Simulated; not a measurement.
# HfC (Fm-3m): calculation of the elastic constants from a Python script

The task is a calculation of the elastic constants, for HfC (Fm-3m).

All numbers are computed with the Python package of the program. Level of theory: DFT PBE, plane waves, PAW.

**Measured values to compare with.**

Hafnium carbide has the rock-salt structure ($Fm\bar{3}m$), with carbon in the octahedral holes of a face-centred cubic hafnium lattice and strong Hf–C bonds of mixed covalent, ionic and metallic character. The phase tolerates many carbon vacancies and its properties shift with carbon content, so the compiled values below are not fine tests of a calculation on stoichiometric HfC.

Reference works give the cubic cell edge as $4.638$ Å [7] and $4.64$ Å [9]; a third prints $4.641$ under the unit kX [8], though the number fits ångströms. At room temperature, zero-point motion and thermal expansion together enlarge the cell by roughly 0.1–0.2% over a static lattice, which is more than these values differ among themselves. The compiled X-ray density is $12.67$ g/cm³ [12], and a handbook gives $12.7$ g/cm³ [11]. An older handbook figure of $12.2$ g/cm³ [10] is too low for the ideal crystal with this cell.

The stiffness of the Hf–C network shows in the elastic modulus, measured by nanoindentation on a hot-pressed polycrystal at room temperature as $428 \pm 32$ GPa [1]. Compiled moduli are $433$ GPa [3] and $464$ GPa [2], the latter for hard-coating material, with a Poisson ratio of $0.18$ [2]. The first lies within the measured uncertainty and the second just above it.

Compiled mean linear expansion coefficients are $6.59 \times 10^{-6}$ K⁻¹ over 0–1200 °C [13] and $6.6 \times 10^{-6}$ K⁻¹ over 20–1500 °C [14]. An older value of $5.60 \times 10^{-6}$ K⁻¹ over 20–1000 °C [9] is low beside later measurements.

For the enthalpy of formation from the elements, compilations give $-230.1$ kJ/mol [4], $-251.04$ kJ/mol at 298 K [6] and $-60.1$ kcal/mol at 298.15 K [5]. The last two nearly coincide once converted, but both may be too negative.

In X-ray photoemission from an oxygen-deficient hafnium oxide film annealed in vacuum, a C 1s component at $282$ eV is attributed to Hf–C bonds, supported by new Hf 4f doublets [15]. It belongs to a carbide surface layer, not to bulk HfC.

Sources

[1] "High-entropy high-hardness metal carbides discovered by entropy descriptors" (2018, arXiv:1811.07730)
[2] a printed reference work, on hard coating materials and their mechanical thermal properties
[3] a printed reference work, on properties of hard compounds for cemented carbide tools
[4] a printed reference work, on thermochemical data of elements and inorganic compounds
[5] a printed reference work, on standard thermochemical properties of inorganic compounds
[6] a printed reference work, on heats of formation of ceramic compounds
[7] a printed reference work, on crystal data of ultrahigh-temperature ceramics and nitrides
[8] a printed reference work, on carbide, nitride and boride phases in superalloys
[9] a printed reference work, on properties of boride, silicide and carbide ceramics
[10] a printed reference work, on composition and properties of non-oxide ceramics
[11] a printed reference work, on thermal and electrical properties of inorganic compounds
[12] a printed reference work, on densities of metal borides and carbides
[13] a printed reference work, on physical properties of refractory transition metal compounds
[14] a printed reference work, on ultra-high temperature boride and carbide ceramics properties
[15] "Hafnium carbide formation in oxygen deficient hafnium oxide thin films" (2016, arXiv:1606.08227)

The values used for the comparison:

A printed reference work, monograph reports, for a bulk crystal of HfC: lattice constant a 4.641 Å.

The results are compared with them further down.

### Step 1. The system

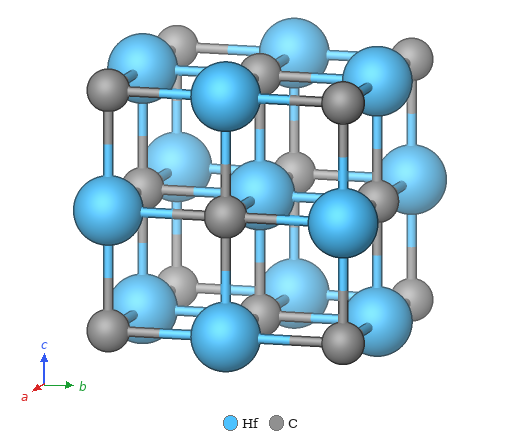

The starting structure, viewed slightly off an axis; hafnium blue, carbon grey. The cell is the conventional one. Atoms on cell faces are repeated.

No structure file is read: the coordinates are typed or built in the script.

### Step 2. The code

elastic_hfc.py

```python
"""Stiffness tensor and moduli of HfC."""

from dataclasses import dataclass
from dataclasses import replace
import warnings

import dft as az
import numpy as np


@dataclass
class Options:
    cutoff: int = 510
    filling: str = "Fermi-Dirac"
    mesh: tuple[int, ...] = (19, 19, 19)


settings = Options()

warnings.simplefilter("ignore", az.DeckWarning)

system = (
    az.Lattice.fcc(4.65)
    .space_group(225)
    .atom("Hf", [0.5, 0.0, 0.0])
    .atom("C", [0.0, 0.0, 0.0])
    .primitive()
)

model = (
    system.calculation()
    .functional(az.Functional.PBE)
    .basis(settings.cutoff)
    .occupations(settings.filling, width=100 * az.meV)
    .kpoints(*settings.mesh)
)
# first bring the cell to zero stress
rest = model.relax(cell=True).run(threads=1, pin="off").lattice
relaxed = az.Crystal(lattice=az.Lattice.of(rest.cell_ang))
for site in rest.sites:
    relaxed = relaxed.atom(site.symbol, site.position_frac)
model = replace(model, crystal=relaxed)
print("relaxed volume {:.3f} A^3".format(abs(np.linalg.det(rest.cell_ang))))
result = model.elastic(az.ElasticMode.CLAMPED_ION).run(threads=1, pin="off")
elastic = result.elastic

C = np.asarray(elastic.c_gpa)
for i in range(6):
    for j in range(i, 6):
        if abs(C[i, j]) > 0.05:
            print(f"C{i + 1}{j + 1} = {C[i, j]:.1f} GPa")
print("smallest eigenvalue of C:", round(elastic.stability.min_eigenvalue_gpa, 1), "GPa; stable:", elastic.stability.stable)
# averaged moduli need a positive definite tensor
if elastic.stability.min_eigenvalue_gpa > 0:
    m = elastic.moduli
    print(f"K = {m.k_hill_gpa:.1f}, G = {m.g_hill_gpa:.1f}, E = {m.youngs_gpa:.1f} GPa, Poisson ratio {m.poisson:.3f}, K/G = {m.k_hill_gpa / m.g_hill_gpa:.2f}")
```

### Step 3. Running it

Command:

```
$ python elastic_hfc.py
```

Log:

```text
relaxed volume 25.155 A^3
C11 = 498.6 GPa
C12 = 101.5 GPa
C13 = 101.5 GPa
C22 = 498.6 GPa
C23 = 101.5 GPa
C33 = 498.6 GPa
C44 = 171.5 GPa
C55 = 171.5 GPa
C66 = 171.5 GPa
smallest eigenvalue of C: 171.5 GPa; stable: True
K = 233.9, G = 181.8, E = 433.2 GPa, Poisson ratio 0.191, K/G = 1.29
```

Run time: 3.5 min. Hardware: 1 thread of Arm Neoverse V1, shared host; peak memory 0.89 GiB.

Lines on the test bed's own set-up are left out of the output.

A comment line of the script is reworded here; the code is as run.

### Step 4. Run by run

From the records of these 2 runs:

```csv
run,kind of run,energy from run 2 (meV/atom),final volume (Å³/atom),SCF cycles in all,CPU time (s)
1,relaxation,0.00,12.58,18,21
2,elastic constants,0.00,12.58,54,190
```

Energies are free energies F = E - TS of the smeared occupations. 

### Step 5. The relaxation of run 1, step by step

The steps of the relaxation:

| step | energy from step 1 (eV/cell) | largest force component (eV/Å) | pressure (GPa) | volume (Å³) |
| --- | --- | --- | --- | --- |
| 1 | 0.0000 | 0.0000 | 0.18 | 25.14 |
| 2 | 0.0000 | 0.0000 | -0.13 | 25.17 |
| 3 | 0.0000 | 0.0000 | 0.00 | 25.16 |
| 4 | 0.0000 | 0.0000 | 0.00 | 25.16 |

Step 1 is the start. Step 4 repeats the geometry before it on a plane-wave basis chosen anew for that cell, so its energy need not be comparable with the rows above.

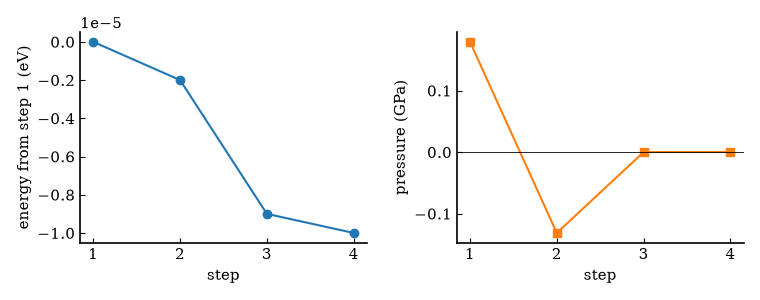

Energy and pressure along the relaxation.

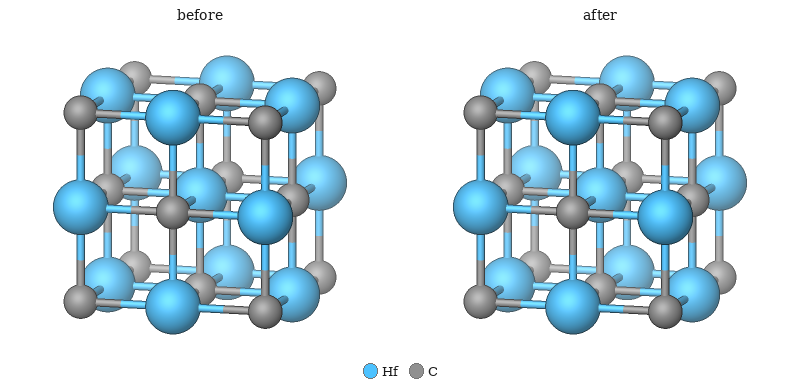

Before and after, at one scale. The change is too small to see at this scale.

Lengths and angles in the start's conventional setting:

|  | before | after | change |
| --- | --- | --- | --- |
| a (Å) | 4.650 | 4.651 | 0.0 % |
| b (Å) | 4.650 | 4.651 | 0.0 % |
| c (Å) | 4.650 | 4.651 | 0.0 % |
| volume (Å³/atom) | 12.57 | 12.58 | +0.1 % |
| shortest distance (Å) | 2.325 | 2.326 | 0.0 % |
| space group (0.01 Å) | Fm-3m | Fm-3m | same |

Forces and stress were held to the start's 48 operations: a distortion of lower symmetry was not tested.

### Step 6. The elastic tensor

C in GPa, Voigt order xx yy zz yz xz xy:

```
498.6 101.5 101.5   0.0   0.0   0.0
101.5 498.6 101.5   0.0   0.0   0.0
101.5 101.5 498.6   0.0   0.0   0.0
  0.0   0.0   0.0 171.5   0.0   0.0
  0.0   0.0   0.0   0.0 171.5   0.0
  0.0   0.0   0.0   0.0   0.0 171.5
```

Its eigenvalues (GPa): 171.5, 171.5, 171.5, 397.0, 397.0, 701.6.

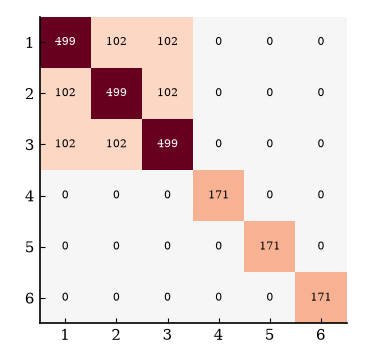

The elastic tensor in GPa as a map.

### Step 7. Results

| quantity | value |
| --- | --- |
| runs compared | 2 |
| moves of the relaxation of run 1 | 2 |
| energy gained in run 1 (ahead of the last change of basis) | 0.0 meV/atom |
| last largest force component of run 1 | 0.0000 eV/Å |
| relaxed conventional cell of run 1 | a = 4.651 Å, b = 4.651 Å, c = 4.651 Å, α = 90.00°, β = 90.00°, γ = 90.00° |
| space group at the end of run 1 | Fm-3m |
| bulk modulus (Hill) | 233.9 GPa |
| shear modulus (Hill) | 181.8 GPa |
| least eigenvalue of C | 171.5 GPa |

What this shows: The dearest, run 2 (elastic constants), took some 9.1 times as long as run 1 (relaxation). Measured lattice constant a of HfC: 4.641 Å (a printed reference work, monograph). This calculation gives 4.651 Å (+0.2 %). That is the cell relaxed with PBE, without thermal expansion or zero-point motion. In run 1, the volume grew by 0.1 % over 2 moves, and the space group stayed Fm-3m. All eigenvalues of C are positive, so the cell resists every small strain. The ratio K/G is 1.29, on the brittle side of Pugh's 1.75. A positive definite tensor excludes instabilities under uniform strain alone; phonons elsewhere in the zone can still be imaginary. Spin-orbit coupling, which matters for elements this heavy, is left out. Shear constants of a metal converge slowly with the k-point mesh and can be wrong in sign on a coarse one; the constants belong to the cell that was strained.
